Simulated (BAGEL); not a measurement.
# HO2 (hydroperoxy): FCI/STO-3G (density fitting with cc-pvqz-jkfit)

What is the vertical electron affinity of HO2 (hydroperoxy) at FCI/STO-3G (density fitting with cc-pvqz-jkfit)? 

The results are computed with BAGEL 1.2.2.

2 further runs of the same task are left out: 2 set aside as unsound or not needed. Runs told in other sessions of the task aren't counted.

**Experimental background.**

Laser magnetic resonance on the gaseous radical gives the rotational constants. An early determination, taken from a reference work, has A = 20.358 ± 0.003 cm⁻¹, B = 1.1179 ± 0.0008 cm⁻¹ and C = 1.0567 ± 0.0005 cm⁻¹ [3].

Matrix-isolation spectroscopy gives the vibrational fundamentals. A reference work lists the O–H stretch at 3414 cm⁻¹, the bend at 1389 cm⁻¹ and the O–O stretch at 1101 cm⁻¹ [8]. Infrared spectra of carbon-doped solid argon at 10 K, irradiated with vacuum-ultraviolet light, show a band at 1388.5 cm⁻¹ that is assigned to HOO and labelled ν₁ [7]. Its position is that of the bend, usually numbered ν₂. The O–H stretch needs the most care in a comparison: a harmonic calculation on the free molecule should lie higher by roughly 250 cm⁻¹, mostly through anharmonicity, with a matrix shift of some 20 cm⁻¹ included.

Electron spectroscopy of the gas gives a vertical ionisation energy of 11.5 eV for the outermost valence shell [1]. Another reference work gives a first ionisation energy of 11.35 ± 0.01 eV [2]. The lower figure is what would be expected of an adiabatic threshold, so the two need not conflict.

Thermochemical compilations give the enthalpy of formation of the gas from the elements. One evaluation has 15.2 kJ/mol at 0 K and 12.3 kJ/mol at 298 K [4]. An older 298 K value of 13.8 ± 3.3 kJ/mol [6] agrees with the latter within its uncertainty, whereas another old value, 22.2 ± 8 kJ/mol [5], is too high. Zero-point motion raises the 0 K enthalpy by roughly 15 kJ/mol over a purely electronic reaction energy, because the radical holds more zero-point energy than the H₂ and O₂ from which it is formed.

Sources

[1] a printed reference work, on molecular photoionization in astrophysics and aeronomy
[2] a printed reference work, on ionisation energies of gas-phase atoms and small molecules
[3] a printed reference work, on laser magnetic resonance spectra of gaseous free radicals
[4] a printed reference work, on gas-phase enthalpies of formation of atmospheric species
[5] a printed reference work, on heats of formation of free radicals
[6] a printed reference work, on standard thermodynamic properties of minerals and gases
[7] "Laboratory experiments on the low temperature formation of carbonaceous grains in the ISM" (2017, arXiv:1710.08445)
[8] a printed reference work, on vibrational frequencies of small inorganic molecules

The runs below aren't set against these values.

## Step 1: The system as given

HO2: 3 atoms, total charge 0, spin state doublet. As SMILES, `[O]O`. The coordinates come from a PBE0-D4/def2-TZVP relaxation.

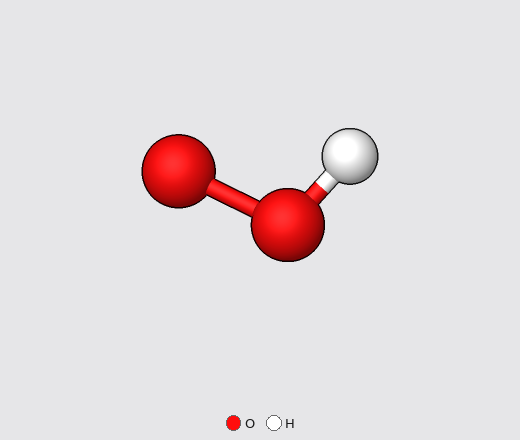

The structure, seen from a chosen angle (oxygen red, hydrogen white).

## Step 2: A single-point energy at FCI/STO-3G (density fitting with cc-pvqz-jkfit)

input.json reads:

```json
{ "bagel" : [

{
  "title" : "molecule",
  "basis" : "sto-3g",
  "df_basis" : "cc-pvqz-jkfit",
  "angstrom" : true,
  "geometry" : [
    { "atom" : "O", "xyz" : [   -0.355150,    0.941950,   -0.088650 ] },
    { "atom" : "O", "xyz" : [   -0.244540,   -0.359400,   -0.172440 ] },
    { "atom" : "H", "xyz" : [    0.599690,   -0.582550,    0.261090 ] }
  ]
},
{
  "title" : "hf",
  "charge" : 1
},
{
  "title" : "fci",
  "nstate" : 1,
  "ncore" : 2,
  "nspin" : 1
}

]}
```

The run is started by

```console
$ BAGEL_NUM_THREADS=1 BAGEL input.json > input.out
```

The log of the run:

```text
* using 1 threads per process

  ===============================================================
  ===============================================================

  *** Geometry ***

  { "atom" : "O", "xyz" : [     -0.671136,      1.780028,     -0.167524 ] },
  { "atom" : "O", "xyz" : [     -0.462114,     -0.679168,     -0.325864 ] },
  { "atom" : "H", "xyz" : [      1.133250,     -1.100860,      0.493389 ] },

  Number of auxiliary basis functions:      263

  Since a DF basis is specified, we compute 2- and 3-index integrals:
    o Being stored without compression. Storage requirement is 0.000 GB

  Number of basis functions:       11
  Number of electrons      :       17

    * METHOD: MOLECULE                             0.04

  *** RHF ***

  === Nuclear Repulsion ===
    32.5305569058

      * DIIS with orbital gradients will be used.

  === RHF iteration (sto-3g) ===
      0       -147.74761018          0.05007876           0.00
      1       -147.76972756          0.04178066           0.00
      2       -147.80689580          0.00427873           0.00
      3       -147.80832908          0.00262284           0.00
      4       -147.80916855          0.00086125           0.00
      5       -147.80929050          0.00016758           0.00
      6       -147.80929424          0.00004287           0.00
      7       -147.80929444          0.00000856           0.00
      8       -147.80929445          0.00000401           0.00
      9       -147.80929445          0.00000080           0.00
     10       -147.80929445          0.00000014           0.00
     11       -147.80929445          0.00000008           0.00
     12       -147.80929445          0.00000002           0.00
     13       -147.80929445          0.00000001           0.00
    * SCF iteration converged.

    * Permanent dipole moment:
           (   -0.742255,     0.221941,    -0.378318) a.u.

    * METHOD: HF                                   0.03

  ---------------------------
        FCI calculation
  ---------------------------

  Performs exactly the same way as Knowles & Handy 1984 CPL

  o alpha-beta strings
      length:           120
  o size of the space
      determinant space:  3024
      spin-adapted space: 1890

  o single displacement lists (alpha)
      length:           756
  o single displacement lists (beta)
      length:          2016

     guess   0:   closed 111111...            open ......1..

  === FCI iteration ===

      0  0      -148.14476863     8.45e-03      0.00
      1  0      -148.25529170     3.70e-03      0.00
      2  0      -148.27428160     1.29e-03      0.00
      3  0      -148.27618753     3.63e-04      0.00
      4  0      -148.27634941     1.31e-04      0.00
      5  0      -148.27637368     5.46e-05      0.00
      6  0      -148.27637773     1.95e-05      0.00
      7  0      -148.27637825     7.63e-06      0.00
      8  0      -148.27637834     2.95e-06      0.00
      9  0      -148.27637835     1.01e-06      0.00
     10  0      -148.27637835     3.97e-07      0.00
     11  0      -148.27637835     1.77e-07      0.00
     12  0      -148.27637835     8.07e-08      0.00
     13  0      -148.27637835     3.53e-08      0.00
     14  0      -148.27637835     1.21e-08      0.00
     15  0      -148.27637835     3.98e-09      0.00
     16  0      -148.27637835     1.58e-09      0.00
     17  0      -148.27637835     6.52e-10      0.00
     18  0      -148.27637835     2.39e-10      0.00
     19  0 *    -148.27637835     8.75e-11      0.00

     * ci vector, state   0, <S^2> = 0.7500
       222222a..    -0.9499644458
       2222a22..    -0.1206352292
       22222aa.b     0.0916175532
       22222ba.a    -0.0818350029
       222ba22a.    -0.0733613143
       222.22a2.    -0.0707999223
       222aa22b.     0.0595235467
       222a22ab.    -0.0594991753
       22a222a.b     0.0543187960
       22.222a.2    -0.0525208935
       22b222a.a    -0.0512417196

    * METHOD: FCI                                  0.03

  ===============================================================
```

Run time: 0.22 s. Hardware: 1 thread of Arm Neoverse V1, shared host.

## Step 3: The singlet anion

calc.json reads:

```json
{ "bagel": [

{
  "title": "molecule",
  "basis": "sto-3g",
  "df_basis": "cc-pvqz-jkfit",
  "angstrom": true,
  "geometry": [
    { "atom": "O", "xyz": [      -0.355150,       0.941950,      -0.088650 ] },
    { "atom": "O", "xyz": [      -0.244540,      -0.359400,      -0.172440 ] },
    { "atom": "H", "xyz": [       0.599690,      -0.582550,       0.261090 ] }
  ]
},

{ "title": "hf", "charge": -1 },

{ "title": "fci", "nstate": 1, "charge": -1, "ncore": 2 }

]}
```

The run is started by

```console
$ BAGEL_NUM_THREADS=1 BAGEL calc.json > calc.out
```

The log of the run:

```text
* using 1 threads per process

  ===============================================================
  ===============================================================

  *** Geometry ***

  { "atom" : "O", "xyz" : [     -0.671136,      1.780028,     -0.167524 ] },
  { "atom" : "O", "xyz" : [     -0.462114,     -0.679168,     -0.325864 ] },
  { "atom" : "H", "xyz" : [      1.133250,     -1.100860,      0.493389 ] },

  Number of auxiliary basis functions:      263

  Since a DF basis is specified, we compute 2- and 3-index integrals:
    o Being stored without compression. Storage requirement is 0.000 GB

  Number of basis functions:       11
  Number of electrons      :       17

    * METHOD: MOLECULE                             0.04

  *** RHF ***

  === Nuclear Repulsion ===
    32.5305569058

      * DIIS with orbital gradients will be used.

  === RHF iteration (sto-3g) ===
      0       -147.83106200          0.04044569           0.00
      1       -147.90743707          0.00998139           0.00
      2       -147.91235527          0.00133131           0.00
      3       -147.91246590          0.00034880           0.00
      4       -147.91247825          0.00004572           0.00
      5       -147.91247846          0.00000719           0.00
      6       -147.91247846          0.00000237           0.00
      7       -147.91247846          0.00000050           0.00
      8       -147.91247846          0.00000010           0.00
      9       -147.91247846          0.00000002           0.00
     10       -147.91247846          0.00000000           0.00
    * SCF iteration converged.

    * Permanent dipole moment:
           (   -0.338297,     0.577002,    -0.119837) a.u.

    * METHOD: HF                                   0.03

  ---------------------------
        FCI calculation
  ---------------------------

  Performs exactly the same way as Knowles & Handy 1984 CPL

  o alpha-beta strings
      length:            72
  o size of the space
      determinant space:  1296
      spin-adapted space: 540

  o single displacement lists (alpha)
      length:           756
  o single displacement lists (beta)
      length:           756

     guess   0:   closed 1111111..            open .........

  === FCI iteration ===

      0  0      -147.91247846     9.71e-03      0.00
      1  0      -147.97108781     2.55e-03      0.00
      2  0      -147.97492017     8.47e-04      0.00
      3  0      -147.97533189     3.70e-04      0.00
      4  0      -147.97542659     1.74e-04      0.00
      5  0      -147.97544456     6.87e-05      0.00
      6  0      -147.97544674     2.07e-05      0.00
      7  0      -147.97544693     7.52e-06      0.00
      8  0      -147.97544696     2.30e-06      0.00
      9  0      -147.97544697     8.05e-07      0.00
     10  0      -147.97544697     2.75e-07      0.00
     11  0      -147.97544697     9.61e-08      0.00
     12  0      -147.97544697     3.06e-08      0.00
     13  0      -147.97544697     8.67e-09      0.00
     14  0      -147.97544697     2.90e-09      0.00
     15  0      -147.97544697     1.01e-09      0.00
     16  0      -147.97544697     3.63e-10      0.00
     17  0 *    -147.97544697     9.83e-11      0.00

     * ci vector, state   0, <S^2> = -0.0000
       2222222..     0.9808894950
       2222.22.2    -0.0856302142
       22.22222.    -0.0728659253

    * METHOD: FCI                                  0.01

  ===============================================================
```

Wall time 0.2 s (1 thread of Arm Neoverse V1, shared host).

## Step 4: Results

At FCI/STO-3G (density fitting with cc-pvqz-jkfit), 2 core orbitals frozen:

| quantity | value |
| --- | --- |
| doublet HO2: total energy | -148.27638 Eh |
| singlet anion: total energy | -147.97545 Eh |
| vertical electron affinity (to the singlet anion) | -8.189 eV |

**Reading.** The anion lies 8.19 eV (790 kJ/mol) above the neutral: the electron isn't bound at this level, and such a value depends on the basis. Without diffuse functions anions come out too high. In a minimal basis such a difference can be off by several eV, whatever the method.
